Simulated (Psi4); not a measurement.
# One shape, several levels: CaH (SMILES [CaH])

We compute a comparison of 3 runs (UB2PLYP/def2-TZVPP, UPBE0/def2-TZVPP, UMP2/def2-TZVPP) of CaH. 

The calculation is run with Psi4 1.11.

**Experimental background.**

**Q: Where do the lowest electronic transitions lie?**
A: Laser-induced fluorescence on a cryogenic buffer-gas beam puts the 0-0 line to $A\,^2\Pi_{1/2}$ ($J'=1/2$) at $431.274552$ THz and that to $B\,^2\Sigma^+$ ($N'=0$) at $472.026689$ THz, each within $0.00006$ THz [1]. Both are single lines from the $N''=1$, $J''=3/2$, $F''=2$ level of $X\,^2\Sigma^+$, with the hyperfine structure of the upper states unresolved [1]. They are therefore not band origins.

**Q: What are the vibrational spacings?**
A: Differences between lines of the same experiment give $37.7718$ THz for $v=0$ to $1$ in the ground state and $36.6249$ THz for $v=1$ to $2$, both at $N=1$ [1]. The $v=0$ to $1$ spacing is $38.8393$ THz in $A\,^2\Pi_{1/2}$ and $37.3022$ THz in $B\,^2\Sigma^+$ [1]. A compiled harmonic frequency for the ground state of $^{40}\mathrm{Ca}^{1}\mathrm{H}$ is $1299\ \mathrm{cm^{-1}}$ [3]. This is the number to set beside a harmonic calculation, since anharmonicity lowers the first measured spacing by about $40\ \mathrm{cm^{-1}}$.

**Q: What is known of the geometry?**
A: The compiled equilibrium bond length, from molecular spectroscopy, is $2.0020$ Å [3]. Millimetre-wave absorption, on metal vapour reacted with hydrogen atoms, gives a compiled rotational constant $B_0 = 126.7729$ GHz for the main isotopologue [4]. $B_0$ includes zero-point motion and lies about 1% below the constant of the equilibrium structure.

**Q: What is the enthalpy of formation?**
A: Compiled values for the gas, formed from the elements, are $54.7$ kcal/mol at $298.15$ K and $55$ kcal/mol at 0 K [2].

**Q: What are the electron $g$ values?**
A: The compiled values are $g_\parallel - 2 = (13 \pm 4)\times10^{-4}$ and $g_\perp - 2 = (-34 \pm 4)\times10^{-4}$ [5]. They probably come from electron spin resonance of matrix-isolated molecules rather than of the free gas, so a small matrix shift may be included. They are counted from exactly 2, so a calculated shift from the free-electron value needs about $23\times10^{-4}$ added before comparison.

Sources

[1] "Probing the limits of optical cycling in a predissociative diatomic molecule" (2023, arXiv:2306.01184)
[2] a printed reference work, on thermochemical properties of cadmium and calcium compounds
[3] a printed reference work, on spectroscopic constants of diatomic molecules
[4] a printed reference work, on millimeter-wave rotational spectroscopy of metal-containing small molecules
[5] a printed reference work, on relativistic calculation of molecular electronic g-tensors

This is context; the session makes no direct comparison.

### Step 1. The system as given

The species is CaH (2 atoms), meant as a doublet with charge 0. SMILES: `[CaH]`. The Ca1–H2 distance was set to 2.985 Å, away from the relaxed value.

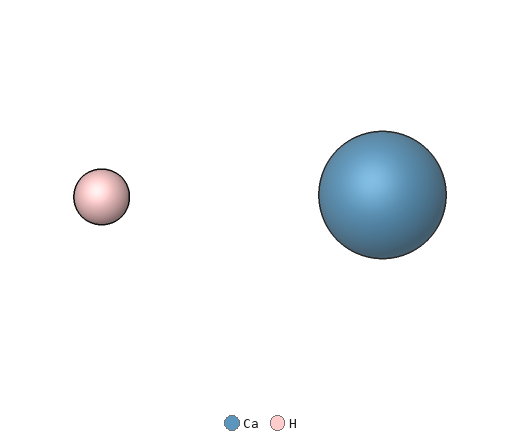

Viewed from a chosen angle; calcium blue, hydrogen pink.

### Step 2. The energy at UB2PLYP/def2-TZVPP (density fitting for correlation) (run 1)

Input file calc.inp:

```
memory 2200 mb

molecule molecule1 {
  0 2
  Ca
  H 1 R2

  R2 = 2.9847
  symmetry c1
  no_reorient
  no_com
}

set {
  basis                def2-TZVPP
  reference            uks
  puream               true
  e_convergence        1e-09
  d_convergence        1e-08
  scf_type             pk
  dft_radial_points    99
  dft_spherical_points 590
  num_frozen_docc      5
  maxiter              100
}

e_tot, wfn = energy('b2plyp', return_wfn=True)
```

Launch:

```sh
$ psi4 -n 1 calc.inp calc.out
```

calc.out:

```text
[...]
  Running in c1 symmetry.
[...]
  Nuclear repulsion =    3.545932325995912
[...]
  Multiplicity = 2
[...]
  Nalpha       = 11
  Nbeta        = 10
[...]
    Number of basis functions: 50
[...]
   @UKS iter   1:  -677.81076953670231   -3.33520e-01   3.21320e-03 ADIIS/DIIS
[...]
   @UKS iter  15:  -677.86702013870286   -1.02318e-12   3.28298e-09 DIIS
[...]
   @S^2 Observed:                8.233420842E-01
[...]
    Orbital Energies [Eh]
    ---------------------
    Alpha Occupied:
       1A   -147.090163     2A    -16.049085     3A    -13.045320
       4A    -13.045320     5A    -13.045004     6A     -2.028622
       7A     -1.229125     8A     -1.229125     9A     -1.225520
      10A     -0.283834    11A     -0.189887
    Alpha Virtual:
      12A     -0.024753    13A     -0.024753    14A     -0.002781
      15A      0.019371    16A      0.019371    17A      0.029071
      18A      0.029071    19A      0.062838    20A      0.078118
      21A      0.115601    22A      0.115601    23A      0.123664
      24A      0.218542    25A      0.218542    26A      0.223167
[...]
  @UKS Final Energy:  -677.86702013870286
   => Energetics <=
    Nuclear Repulsion Energy =              3.5459323259959121
    One-Electron Energy =                -933.8776576739345501
    Two-Electron Energy =                 269.7674206542376965
    DFT Exchange-Correlation Energy =     -17.3027154450019651
    Empirical Dispersion Energy =           0.0000000000000000
    VV10 Nonlocal Energy =                  0.0000000000000000
    Total Energy =                       -677.8670201387028555
[...]
 Multipole Moments:
 ------------------------------------------------------------------------------------
     Multipole            Electronic (a.u.)      Nuclear  (a.u.)        Total (a.u.)
 ------------------------------------------------------------------------------------
 L = 1.  Multiply by 2.5417464519 to convert [e a0] to [Debye]
 Dipole X            :          0.0000000            0.0000000            0.0000000
 Dipole Y            :         -0.0000000            0.0000000           -0.0000000
 Dipole Z            :         -4.4301933            2.7266408           -1.7035524
 Magnitude           :                                                    1.7035524
[...]
```

Run time: 15 s. Hardware: 1 thread of Intel Xeon at 2.50GHz (Skylake/Cascade Lake), shared host; peak memory 0.38 GiB.

### Step 3. The energy at UPBE0/def2-TZVPP (run 2)

Input file job.dat:

```
memory 2200 MB

molecule mol {
  0 2
  Ca     0.000000     0.000000    -0.974860
  H      0.000000     0.000000     2.009840
  symmetry c1
  no_reorient
  no_com
}

set reference uks
set puream true
set e_convergence 1e-09
set d_convergence 1e-08
set scf_type pk
set dft_radial_points 99
set dft_spherical_points 590
set maxiter 100

e_tot, wfn = energy('pbe0/def2-TZVPP', return_wfn=True)
oeprop(wfn, 'MAYER_INDICES', 'WIBERG_LOWDIN_INDICES', 'MULLIKEN_CHARGES', title='PBE0')
```

Launch:

```sh
$ psi4 -n 1 job.dat job.out
```

job.out:

```text
[...]
  Running in c1 symmetry.
[...]
  Nuclear repulsion =    3.545932325995912
[...]
  Multiplicity = 2
[...]
  Nalpha       = 11
  Nbeta        = 10
[...]
    Number of basis functions: 50
[...]
   @UKS iter   1:  -677.83704718872661   -2.53851e-01   3.83753e-03 DIIS/ADIIS
[...]
   @UKS iter  15:  -677.90444411858130   -5.22959e-12   3.61211e-09 DIIS
[...]
   @S^2 Observed:                7.870246453E-01
[...]
    Orbital Energies [Eh]
    ---------------------
    Alpha Occupied:
       1A   -145.643478     2A    -15.564832     3A    -12.666171
       4A    -12.666171     5A    -12.665562     6A     -1.886536
       7A     -1.147954     8A     -1.147954     9A     -1.143181
      10A     -0.231446    11A     -0.172381
    Alpha Virtual:
      12A     -0.055776    13A     -0.055776    14A     -0.045645
      15A     -0.040022    16A     -0.040022    17A     -0.026677
      18A     -0.026677    19A      0.021751    20A      0.051244
      21A      0.088133    22A      0.088133    23A      0.091495
      24A      0.158535    25A      0.158535    26A      0.162256
[...]
  @UKS Final Energy:  -677.90444411858130
   => Energetics <=
    Nuclear Repulsion Energy =              3.5459323259959121
    One-Electron Energy =                -934.0103437951904652
    Two-Electron Energy =                 279.8449816200441660
    DFT Exchange-Correlation Energy =     -27.2850142694308033
    Empirical Dispersion Energy =           0.0000000000000000
    VV10 Nonlocal Energy =                  0.0000000000000000
    Total Energy =                       -677.9044441185812957
[...]
 Multipole Moments:
 ------------------------------------------------------------------------------------
     Multipole            Electronic (a.u.)      Nuclear  (a.u.)        Total (a.u.)
 ------------------------------------------------------------------------------------
 L = 1.  Multiply by 2.5417464519 to convert [e a0] to [Debye]
 Dipole X            :          0.0000000            0.0000000            0.0000000
 Dipole Y            :         -0.0000000            0.0000000           -0.0000000
 Dipole Z            :         31.3253108          -33.0463211           -1.7210102
 Magnitude           :                                                    1.7210102
[...]
  Mulliken Charges: (a.u.)
   Center  Symbol    Alpha    Beta     Spin     Total
       1    CA    10.14778  9.57638  0.57140  0.27584
       2     H     0.85222  0.42362  0.42860 -0.27584
   Total alpha = 11.00000, Total beta = 10.00000, Total charge =  0.00000
  Mayer Bond Indices:
  Total Bond Index:
  Irrep: 1 Size: 2 x 2
                 1                   2
[...]
```

Run time: 13 s. Hardware: 1 thread of Intel Xeon at 2.50GHz (Skylake/Cascade Lake), shared host; peak memory 0.38 GiB.

### Step 4. The energy at UMP2/def2-TZVPP (run 3)

Input file cah.xyz:

```xyz
2
CaH
Ca     0.000000     0.000000    -0.974860
H      0.000000     0.000000     2.009840
```

Input file cah.py:

```python
import psi4

psi4.set_memory(2200000000)
psi4.set_num_threads(1)
psi4.set_output_file('output.dat', False)

with open('cah.xyz') as f:
    atoms = ''.join(f.readlines()[2:])
mol = psi4.geometry('0 2\n' + atoms + 'symmetry c1')

psi4.set_options({
    'basis': 'def2-TZVPP',
    'reference': 'uhf',
    'puream': True,
    'e_convergence': 1e-09,
    'd_convergence': 1e-08,
    'scf_type': 'pk',
    'num_frozen_docc': 5,
    'mp2_type': 'conv',
    'maxiter': 100,
})

E, wfn = psi4.energy("mp2", return_wfn=True)
print(f'total energy {E:.8f} hartree = {E * 27.211386:.5f} eV')
```

Launch:

```sh
$ python cah.py
```

output.dat:

```text
[...]
  Running in c1 symmetry.
[...]
  Nuclear repulsion =    3.545932325995912
[...]
  Multiplicity = 2
[...]
  Nalpha       = 11
  Nbeta        = 10
[...]
    Number of basis functions: 50
[...]
   @UHF iter   1:  -677.21457945720863   -4.60893e-01   2.58810e-03 DIIS/ADIIS
[...]
   @UHF iter  18:  -677.26246142851437   -6.91216e-11   3.33411e-09 DIIS
[...]
   @S^2 Observed:                9.521496855E-01
[...]
    Orbital Energies [Eh]
    ---------------------
    Alpha Occupied:
       1A   -149.389548     2A    -16.848505     3A    -13.655280
       4A    -13.655174     5A    -13.655174     6A     -2.271785
       7A     -1.369064     8A     -1.369064     9A     -1.364899
      10A     -0.382816    11A     -0.225934
    Alpha Virtual:
      12A      0.010009    13A      0.010009    14A      0.043885
      15A      0.101785    16A      0.101785    17A      0.105477
      18A      0.110037    19A      0.110037    20A      0.140046
      21A      0.163476    22A      0.163476    23A      0.193022
      24A      0.320720    25A      0.320720    26A      0.328151
[...]
  @UHF Final Energy:  -677.26246142851437
   => Energetics <=
    Nuclear Repulsion Energy =              3.5459323259959121
    One-Electron Energy =                -933.6328647439422639
    Two-Electron Energy =                 252.8244709894320579
    Total Energy =                       -677.2624614285143707
  UHF NO Occupations:
  HONO-2 :    9  A 1.9999761
  HONO-1 :   10  A 1.8933046
[...]
 Multipole Moments:
 ------------------------------------------------------------------------------------
     Multipole            Electronic (a.u.)      Nuclear  (a.u.)        Total (a.u.)
 ------------------------------------------------------------------------------------
 L = 1.  Multiply by 2.5417464519 to convert [e a0] to [Debye]
 Dipole X            :         -0.0000000            0.0000000           -0.0000000
 Dipole Y            :         -0.0000000            0.0000000           -0.0000000
 Dipole Z            :         -4.2053520            2.7266408           -1.4787111
 Magnitude           :                                                    1.4787111
[...]
	SCS-MP2 Total Energy (a.u.)        :  -677.45241212526162
	SOS-MP2 Total Energy (a.u.)        :  -677.43495237138745
	SCSN-MP2 Total Energy (a.u.)       :  -677.35464892897062
[...]
	SOS-PI-MP2 Total Energy (a.u.)     :  -677.46370086186630
[...]
	MP2 Total Energy (a.u.)            :  -677.45858314253144
[...]
```

The script printed:

```text
total energy -677.45858314 hartree = -18434.58700 eV
```

It took 7.2 s on 1 thread of Intel Xeon at 2.50GHz (Skylake/Cascade Lake), shared host; peak memory 0.23 GiB.

### Step 5. All runs side by side

```
run                                                 level  fitting correlation  frozen core orbitals  energy (Eh)  HOMO energy (eV)  LUMO energy (eV)   ⟨S²⟩  wall time
  1  UB2PLYP/def2-TZVPP (density fitting for correlation)      density fitting                     5  -677.933554             -5.17             -1.67  0.823       15 s
  2                                      UPBE0/def2-TZVPP                    –                     0  -677.904444             -4.69             -2.53  0.787       13 s
  3                                       UMP2/def2-TZVPP                 none                     5  -677.458583             -6.15              0.01  0.952      7.2 s
```

### Step 6. What came out

| quantity | value |
| --- | --- |
| run 3: total energy | -677.45858 Eh |
| run 3: HOMO energy (Hartree–Fock orbitals) (highest over α and β) | -6.15 eV |
| run 3: LUMO energy (Hartree–Fock orbitals) (lowest over α and β) | 0.01 eV |
| run 3: correlation energy (5 core orbitals frozen) | -196.1 mEh |
| run 3: ⟨S²⟩ of the reference determinant | 0.952 |

In words: Totals of different functionals can't be ranked against each other. Spin contamination of the reference: run 3 ⟨S²⟩ = 0.95. All runs together took 36 s, the longest 15 s.
